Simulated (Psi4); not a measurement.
# CCSD(T)/def2-SVP run of C4H4O (SMILES c1ccoc1)

What is the energy change on altering one bond length of C4H4O at CCSD(T)/def2-SVP? 

The results are computed with Psi4 1.11.

**Experimental background.**

Furan is a planar aromatic ring of four carbon atoms and one oxygen, with C₂ᵥ symmetry. The atoms are numbered from oxygen, so that C2 and C5 are the α carbons and C3 and C4 the β carbons.

A compiled substitution structure from microwave spectroscopy has C–O bonds of 1.362 Å, C2–C3 bonds of 1.361 Å, a C3–C4 bond of 1.431 Å and a C–O–C angle of 106.6° [6]. Substitution lengths contain residual vibrational effects and can differ from equilibrium ones by a few thousandths of an ångström. The C3–C4 bond is clearly the longest in the ring, but the 0.001 Å between C–O and C2–C3 does not settle their order at equilibrium. The electric dipole moment is given in a reference work as 0.66 D [5].

The first ionisation energy is listed in reference works as 8.88 eV [2] and 8.883 eV [3], which are the same to within rounding. A compiled O 1s binding energy from X-ray photoelectron spectroscopy is 539.4 ± 0.2 eV [4].

At the carbon K-edge, the static X-ray absorption spectrum of un-pumped furan gas, taken in transmission with an attosecond high-harmonic source, has a double peak at about 285.6 and 286.5 eV [7]. The two peaks are assigned to C 1s → π* transitions of the two inequivalent kinds of carbon [7]. They are excitation energies, to be compared with core-excited states and not with C 1s ionisation energies. Their separation is about 0.9 eV.

Positrons bind to the molecule with an energy of 52 ± 5 meV, derived from the shift of the C–H stretch resonance in the energy-resolved annihilation spectrum of the gas [1].

Sources

[1] "Positron annihilation and binding in aromatic and other ring molecules" (2023, arXiv:2312.02779)
[2] a printed reference work, on atmospheric pressure photoionization in mass spectrometry
[3] a printed reference work, on ionisation energies and formation enthalpies of molecules
[4] a printed reference work, on core-level binding energies of small gas molecules
[5] a printed reference work, on electric dipole moments of carbon-containing molecules
[6] a printed reference work, on microwave structures of aromatic five-membered ring molecules
[7] "Non-Adiabatic Electronic and Vibrational Ring-Opening Dynamics resolved with Attosecond Core-Level Spectroscopy" (2022, arXiv:2209.04330)

This is context; the session makes no direct comparison.

## 1. The molecule

C4H4O has 9 atoms, charge 0, and is taken as a singlet. SMILES: `c1ccoc1`. The shape is that of a PBE0-D4/def2-TZVP optimisation.

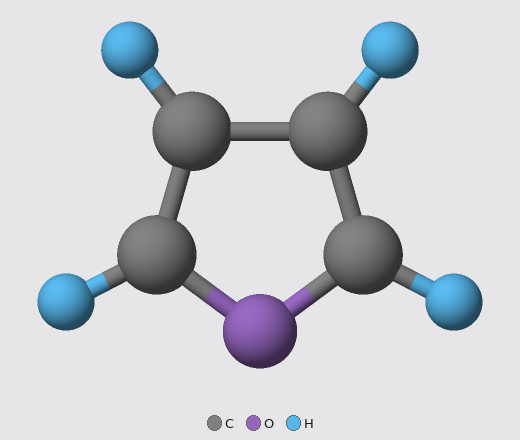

Viewed from a chosen angle; carbon grey, oxygen purple, hydrogen blue.

## 2. A single-point energy at CCSD(T)/def2-SVP

The input, c4h4o.xyz:

```xyz
9
C4H4O
C      0.281100     0.977400    -0.084000
C      0.817600    -0.248800    -0.579600
C     -0.000500    -1.224800    -0.122600
O     -1.001000    -0.697400     0.616400
C     -0.817300     0.641100     0.630900
H      0.663600     1.973100    -0.240900
H      1.694300    -0.382300    -1.192800
H     -0.006600    -2.296600    -0.230700
H     -1.542600     1.212000     1.186300
```

The input, c4h4o.py:

```python
import psi4

psi4.set_memory(1600000000)
psi4.set_num_threads(1)
psi4.core.set_output_file('run.log', False)

with open('c4h4o.xyz') as f:
    atoms = ''.join(f.readlines()[2:])
geom = psi4.geometry('0 1\n' + atoms + 'symmetry c1\nno_reorient\nno_com')

psi4.set_options({
    'reference': 'rhf',
    'puream': True,
    'e_convergence': 1e-09,
    'd_convergence': 1e-08,
    'scf_type': 'pk',
    'num_frozen_docc': 5,
})

energy_value = psi4.energy("ccsd(t)/def2-SVP")
print(f'total energy {energy_value:.8f} hartree = {energy_value * 27.211386:.5f} eV')
```

Command:

```bash
$ python c4h4o.py
```

run.log:

```text
[...]
  Running in c1 symmetry.
[...]
  Nuclear repulsion =  161.791643893696119
[...]
  Multiplicity = 1
[...]
  Nalpha       = 18
  Nbeta        = 18
[...]
    Number of basis functions: 90
[...]
   @RHF iter   1:  -228.37393820510329   -2.28971e-01   3.93041e-03 DIIS/ADIIS
[...]
   @RHF iter  12:  -228.45455885801553   -3.24007e-12   3.47963e-09 DIIS
[...]
    Orbital Energies [Eh]
    ---------------------
    Doubly Occupied:
       1A    -20.617206     2A    -11.289505     3A    -11.289453
       4A    -11.231586     5A    -11.230694     6A     -1.452618
       7A     -1.076801     8A     -0.999060     9A     -0.807549
      10A     -0.772626    11A     -0.742618    12A     -0.639230
      13A     -0.612127    14A     -0.578359    15A     -0.569446
      16A     -0.542011    17A     -0.399619    18A     -0.322988
[...]
  @RHF Final Energy:  -228.45455885801553
   => Energetics <=
    Nuclear Repulsion Energy =            161.7916438936961185
    One-Electron Energy =                -630.1454112409239769
    Two-Electron Energy =                 239.8992084892123273
    Total Energy =                       -228.4545588580155311
[...]
 Multipole Moments:
 ------------------------------------------------------------------------------------
     Multipole            Electronic (a.u.)      Nuclear  (a.u.)        Total (a.u.)
 ------------------------------------------------------------------------------------
 L = 1.  Multiply by 2.5417464519 to convert [e a0] to [Debye]
 Dipole X            :         10.6424117          -10.4197609            0.2226508
 Dipole Y            :          8.0961912           -7.9436527            0.1525384
 Dipole Z            :         -6.7905273            6.6542926           -0.1362347
 Magnitude           :                                                    0.3023264
[...]
      * MP2 total energy                      = -229.158212949522152
[...]
      * CCSD total energy                     = -229.186439290649588
[...]
      * CCSD(T) total energy                  = -229.215002006716134
```

The script printed:

```text
total energy -229.21500201 hartree = -6237.25790 eV
```

Wall time 76 s (1 thread of Intel Xeon Platinum 8175M at 2.50GHz (Skylake/Cascade Lake), shared host); peak memory 0.6 GiB.

## 3. The distorted shape, same level

The input, c4h4o.xyz:

```xyz
9
C4H4O
C      0.643772     0.691933    -0.361717
C      1.180272    -0.534267    -0.857317
C      0.362172    -1.510267    -0.400317
O     -0.638328    -0.982867     0.338683
C     -0.454628     0.355633     0.353183
H      1.026272     1.687633    -0.518617
H      2.056972    -0.667767    -1.470517
H      0.356072    -2.582067    -0.508417
H     -1.542600     1.212000     1.186300
```

The input, run_ase.py:

```python
import numpy as np
from ase.calculators.psi4 import Psi4
from ase.io import read

atoms = read('c4h4o.xyz')
calc = Psi4(atoms=atoms, method='ccsd(t)', basis='def2-SVP', memory='1600MB', num_threads=1, charge=0, multiplicity=1, label='psi4-calc')
calc.psi4.set_options({'puream': True, 'e_convergence': 1e-09, 'd_convergence': 1e-08, 'scf_type': 'pk', 'num_frozen_docc': 5})
atoms.calc = calc

print(f'energy: {atoms.get_potential_energy():.6f} eV')
```

Command:

```bash
$ python run_ase.py
```

psi4-calc.dat:

```text
[...]
  Running in c1 symmetry.
[...]
  Nuclear repulsion =  159.854791440483240
[...]
  Multiplicity = 1
[...]
  Nalpha       = 18
  Nbeta        = 18
[...]
    Number of basis functions: 90
[...]
   @RHF iter   1:  -228.26682861092615   -3.56482e-01   4.19605e-03 DIIS/ADIIS
[...]
   @RHF iter  13:  -228.36066304479320   -1.56604e-11   9.94014e-09 DIIS
[...]
    Orbital Energies [Eh]
    ---------------------
    Doubly Occupied:
       1A    -20.624490     2A    -11.332337     3A    -11.293834
       4A    -11.237545     5A    -11.235915     6A     -1.458858
       7A     -1.082172     8A     -0.992212     9A     -0.810548
      10A     -0.764256    11A     -0.717249    12A     -0.644875
      13A     -0.593870    14A     -0.574456    15A     -0.563866
      16A     -0.478612    17A     -0.404363    18A     -0.327232
[...]
  @RHF Final Energy:  -228.36066304479320
   => Energetics <=
    Nuclear Repulsion Energy =            159.8547914404832397
    One-Electron Energy =                -626.1575314192739370
    Two-Electron Energy =                 237.9420769339974697
    Total Energy =                       -228.3606630447931991
[...]
 Multipole Moments:
 ------------------------------------------------------------------------------------
     Multipole            Electronic (a.u.)      Nuclear  (a.u.)        Total (a.u.)
 ------------------------------------------------------------------------------------
 L = 1.  Multiply by 2.5417464519 to convert [e a0] to [Debye]
 Dipole X            :         -0.8127691            1.0861832            0.2734141
 Dipole Y            :         -1.1111613            1.2144907            0.1033294
 Dipole Z            :          0.4390303           -0.6150625           -0.1760322
 Magnitude           :                                                    0.3412031
[...]
      * MP2 total energy                      = -229.075212747960649
[...]
      * CCSD total energy                     = -229.105422013391859
[...]
      * CCSD(T) total energy                  = -229.136066548516652
```

The script printed:

```text
energy: -6235.109959 eV
```

It took 91 s on 1 thread of Intel Xeon Platinum 8175M at 2.50GHz (Skylake/Cascade Lake), shared host; peak memory 0.61 GiB.

## 4. Results

Level: CCSD(T)/def2-SVP, 5 core orbitals frozen.

```
                                                         quantity          value
                                        first shape: total energy  -229.21500 Eh
                 first shape: HOMO energy (Hartree–Fock orbitals)       -8.79 eV
                 first shape: LUMO energy (Hartree–Fock orbitals)        4.35 eV
               first shape: HOMO–LUMO gap (Hartree–Fock orbitals)       13.14 eV
         first shape: correlation energy (5 core orbitals frozen)     -760.4 mEh
                                      first shape: (T) correction     -28.56 mEh
                                       first shape: T1 diagnostic          0.013
                                    distorted shape: total energy  -229.13607 Eh
             distorted shape: HOMO energy (Hartree–Fock orbitals)       -8.90 eV
             distorted shape: LUMO energy (Hartree–Fock orbitals)        3.26 eV
           distorted shape: HOMO–LUMO gap (Hartree–Fock orbitals)       12.16 eV
     distorted shape: correlation energy (5 core orbitals frozen)     -775.4 mEh
                                  distorted shape: (T) correction     -30.64 mEh
                                   distorted shape: T1 diagnostic          0.014
energy change with the C5–H9 bond stretched from 1.077 to 1.616 Å       2.148 eV
```

In words: With the C5–H9 bond stretched from 1.077 to 1.616 Å the energy rises by 2.15 eV (50 kcal/mol). The first shape isn't relaxed at this level, so the change isn't measured from a minimum. The triples (first shape) make up 3.8 % of the correlation energy. The triples (distorted shape) make up 4.0 % of the correlation energy.
